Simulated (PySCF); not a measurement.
**CaH (SMILES [CaH]) at 6 levels**

Wanted: a comparison of 6 runs (U-wB97X-V/STO-3G, UB3LYP/STO-3G, UM06-2X/STO-3G, UPBE0/STO-3G, UMP2/STO-3G, UCCSD(T)/STO-3G) of CaH. 

The results are computed with PySCF 2.14.0.

10 further runs of the same task are left out: 10 set aside as unsound or not needed.

**What is known from experiment.**

**Q: Where do the lowest electronic transitions lie?**
A: Laser-induced fluorescence on a cryogenic buffer-gas beam puts the 0-0 line to $A\,^2\Pi_{1/2}$ ($J'=1/2$) at $431.274552$ THz and that to $B\,^2\Sigma^+$ ($N'=0$) at $472.026689$ THz, each within $0.00006$ THz [1]. Both are single lines from the $N''=1$, $J''=3/2$, $F''=2$ level of $X\,^2\Sigma^+$, with the hyperfine structure of the upper states unresolved [1]. They are therefore not band origins.

**Q: What are the vibrational spacings?**
A: Differences between lines of the same experiment give $37.7718$ THz for $v=0$ to $1$ in the ground state and $36.6249$ THz for $v=1$ to $2$, both at $N=1$ [1]. The $v=0$ to $1$ spacing is $38.8393$ THz in $A\,^2\Pi_{1/2}$ and $37.3022$ THz in $B\,^2\Sigma^+$ [1]. A compiled harmonic frequency for the ground state of $^{40}\mathrm{Ca}^{1}\mathrm{H}$ is $1299\ \mathrm{cm^{-1}}$ [3]. This is the number to set beside a harmonic calculation, since anharmonicity lowers the first measured spacing by about $40\ \mathrm{cm^{-1}}$.

**Q: What is known of the geometry?**
A: The compiled equilibrium bond length, from molecular spectroscopy, is $2.0020$ Å [3]. Millimetre-wave absorption, on metal vapour reacted with hydrogen atoms, gives a compiled rotational constant $B_0 = 126.7729$ GHz for the main isotopologue [4]. $B_0$ includes zero-point motion and lies about 1% below the constant of the equilibrium structure.

**Q: What is the enthalpy of formation?**
A: Compiled values for the gas, formed from the elements, are $54.7$ kcal/mol at $298.15$ K and $55$ kcal/mol at 0 K [2].

**Q: What are the electron $g$ values?**
A: The compiled values are $g_\parallel - 2 = (13 \pm 4)\times10^{-4}$ and $g_\perp - 2 = (-34 \pm 4)\times10^{-4}$ [5]. They probably come from electron spin resonance of matrix-isolated molecules rather than of the free gas, so a small matrix shift may be included. They are counted from exactly 2, so a calculated shift from the free-electron value needs about $23\times10^{-4}$ added before comparison.

Sources

[1] "Probing the limits of optical cycling in a predissociative diatomic molecule" (2023, arXiv:2306.01184)
[2] a printed reference work, on thermochemical properties of cadmium and calcium compounds
[3] a printed reference work, on spectroscopic constants of diatomic molecules
[4] a printed reference work, on millimeter-wave rotational spectroscopy of metal-containing small molecules
[5] a printed reference work, on relativistic calculation of molecular electronic g-tensors

This is context; the session makes no direct comparison.

### Step 1. The system as given

The species is CaH (2 atoms), meant as a doublet with charge 0. SMILES: `[CaH]`. The Ca1–H2 distance was set to 2.388 Å, away from the relaxed value.

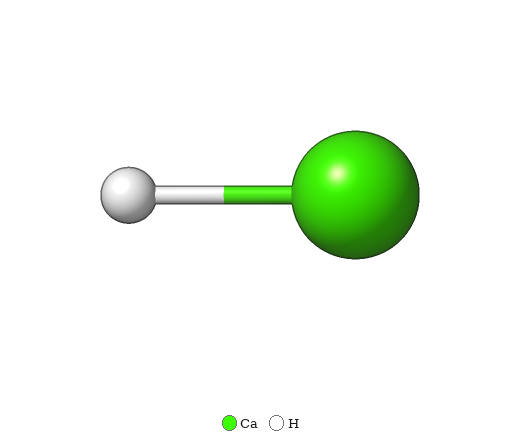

The structure, seen from a chosen angle (calcium green, hydrogen white).

### Step 2. The energy at U-wB97X-V/STO-3G (run 1)

File job.py:

```python
from pyscf import gto, dft

mol = gto.M(
    atom='''
Ca       0.000000       0.000000      -0.377960
H        0.000000       0.000000       2.009840
''',
    spin=1,
    verbose=3,
    max_memory=1860,
    basis='sto-3g',
    charge=0,
)

mf = dft.UKS(mol)
mf.xc = 'wb97x-v'
mf.nlcgrids.level = 1
mf.grids.level = 5
mf.conv_tol = 1e-10
mf.kernel()
if not mf.converged:
    mf = mf.newton().run(mf.mo_coeff, mf.mo_occ)

e_final = mf.e_tot
print('E = %.10f Eh' % e_final)
```

On the command line:

```bash
$ OMP_NUM_THREADS=1 python job.py
```

Output:

```text
WARN: HOMO -0.0961150729604796 >= LUMO -0.0961150729604786

converged SCF energy = -671.15056653313  <S^2> = 0.78089785  2S+1 = 2.0306628
E = -671.1505665331 Eh
```

Wall time 5.4 s (1 thread of Arm Neoverse V1, shared host); peak memory 0.16 GiB.

### Step 3. The energy at UB3LYP/STO-3G (run 2)

File run.py:

```python
from pyscf import gto, dft

mol = gto.M(
    atom='''
Ca   0.000000   0.000000  -0.377960
H    0.000000   0.000000   2.009840
''',
    charge=0,
    spin=1,
    basis='sto-3g',
    max_memory=1860,
    verbose=3,
)

mf = dft.UKS(mol, xc='b3lyp')
mf.conv_tol = 1e-10
mf.grids.level = 5
mf.kernel()
if not mf.converged:
    mf = mf.newton().run(mf.mo_coeff, mf.mo_occ)

e_tot = mf.e_tot
print('E(%s) = %.9f' % ('B3LYP', e_tot))
```

On the command line:

```bash
$ OMP_NUM_THREADS=1 python run.py
```

Output:

```text
converged SCF energy = -671.23683183864  <S^2> = 0.77254448  2S+1 = 2.0224188
E(B3LYP) = -671.236831839
```

Wall time 1.8 s (1 thread of Arm Neoverse V1, shared host); peak memory 0.16 GiB.

### Step 4. A single-point energy at UM06-2X/STO-3G (run 3)

File start.xyz:

```xyz
2

Ca     0.000000     0.000000    -0.377960
H      0.000000     0.000000     2.009840
```

File job.py:

```python
from pyscf import gto, dft

mol = gto.M(
    atom='start.xyz',
    max_memory=1860,
    basis='sto-3g',
    verbose=3,
    spin=1,
)

ks = dft.UKS(mol, xc='m06-2x')
ks.conv_tol = 1e-10
ks.grids.level = 5
ks.kernel()
if not ks.converged:
    ks = ks.newton().run(ks.mo_coeff, ks.mo_occ)

e_final = ks.e_tot
print('E = %.10f Eh' % e_final)
```

On the command line:

```bash
$ OMP_NUM_THREADS=1 python job.py
```

Output:

```text
WARN: HOMO -0.100771130891042 >= LUMO -0.100771130891043

converged SCF energy = -671.25350520213  <S^2> = 0.77998224  2S+1 = 2.0297608
E = -671.2535052021 Eh
```

It took 2.3 s on 1 thread of Arm Neoverse V1, shared host; peak memory 0.18 GiB.

Runs 4 to 5 aren't shown in full; the table further down has their settings and results.

### Step 5. The energy at UCCSD(T)/STO-3G (run 6)

File input.xyz:

```xyz
2

Ca     0.000000     0.000000    -0.377960
H      0.000000     0.000000     2.009840
```

File job.py:

```python
from pyscf import gto, scf, cc

mol = gto.M(
    atom='input.xyz',
    verbose=3,
    max_memory=1860,
    basis='sto-3g',
    spin=1,
)

myscf = scf.UHF(mol)
myscf.conv_tol = 1e-10
myscf.kernel()
if not myscf.converged:
    myscf = myscf.newton().run(myscf.mo_coeff, myscf.mo_occ)

mycc = cc.CCSD(myscf, frozen=5)
mycc.kernel()
e_t = mycc.ccsd_t()
energy = mycc.e_tot + e_t
print('E(%s) = %.9f' % ('CCSD(T)', energy))
```

On the command line:

```bash
$ OMP_NUM_THREADS=1 python job.py
```

Output:

```text
converged SCF energy = -670.476621920003  <S^2> = 0.89157974  2S+1 = 2.1368947
E(UCCSD) = -670.5108901246983  E_corr = -0.03426820469490664
UCCSD(T) correction = -0.000327585066096104
E(CCSD(T)) = -670.511217710
```

Run time: 0.71 s. Hardware: 1 thread of Arm Neoverse V1, shared host; peak memory 0.1 GiB.

### Step 6. All runs side by side

| run | level | nlc grid | integration grid | energy (Eh) | dipole moment (D) of the reference | HOMO energy (eV) | LUMO energy (eV) | wall time |
| --- | --- | --- | --- | --- | --- | --- | --- | --- |
| 1 | U-wB97X-V/STO-3G | 1 | 5 | -671.150567 | 1.75 | -4.43 | 2.01 | 5.4 s |
| 2 | UB3LYP/STO-3G | – | 5 | -671.236832 | 1.58 | -2.50 | -0.02 | 1.8 s |
| 3 | UM06-2X/STO-3G | – | 5 | -671.253505 | 1.48 | -3.47 | 0.55 | 2.3 s |
| 4 | UPBE0/STO-3G | – | 5 | -671.062074 | 1.55 | -2.69 | 0.28 | 1.6 s |
| 5 | UMP2/STO-3G | – | – | -670.492651 | 1.33 | -4.34 | 4.20 | 0.72 s |
| 6 | UCCSD(T)/STO-3G | – | – | -670.511218 | 1.33 | -4.34 | 4.20 | 0.71 s |

### Step 7. Results

| quantity | value |
| --- | --- |
| run 6: total energy | -670.51122 Eh |
| run 6: dipole moment (Hartree–Fock density) | 1.33 D |
| run 6: HOMO energy (Hartree–Fock orbitals) (highest over α and β) | -4.34 eV |
| run 6: LUMO energy (Hartree–Fock orbitals) (lowest over α and β) | 4.20 eV |
| run 6: correlation energy (5 core orbitals frozen) | -34.6 mEh |
| run 6: (T) correction | -0.33 mEh |
| run 6: ⟨S²⟩ of the reference determinant | 0.892 |
| run 6: T1 diagnostic | 0.027 |

In words: Over runs 1, 2, 3, 4 the dipole moment (its size) runs from 1.48 D (UM06-2X/STO-3G) to 1.75 D (U-wB97X-V/STO-3G). Totals of different functionals can't be ranked against each other. In runs 1, 2, 3, 4, 5, 6 the basis is minimal, so the values are rough. Spin contamination of the reference: run 5 ⟨S²⟩ = 0.89, run 6 ⟨S²⟩ = 0.89. All runs together took 12 s, the longest 5.4 s.
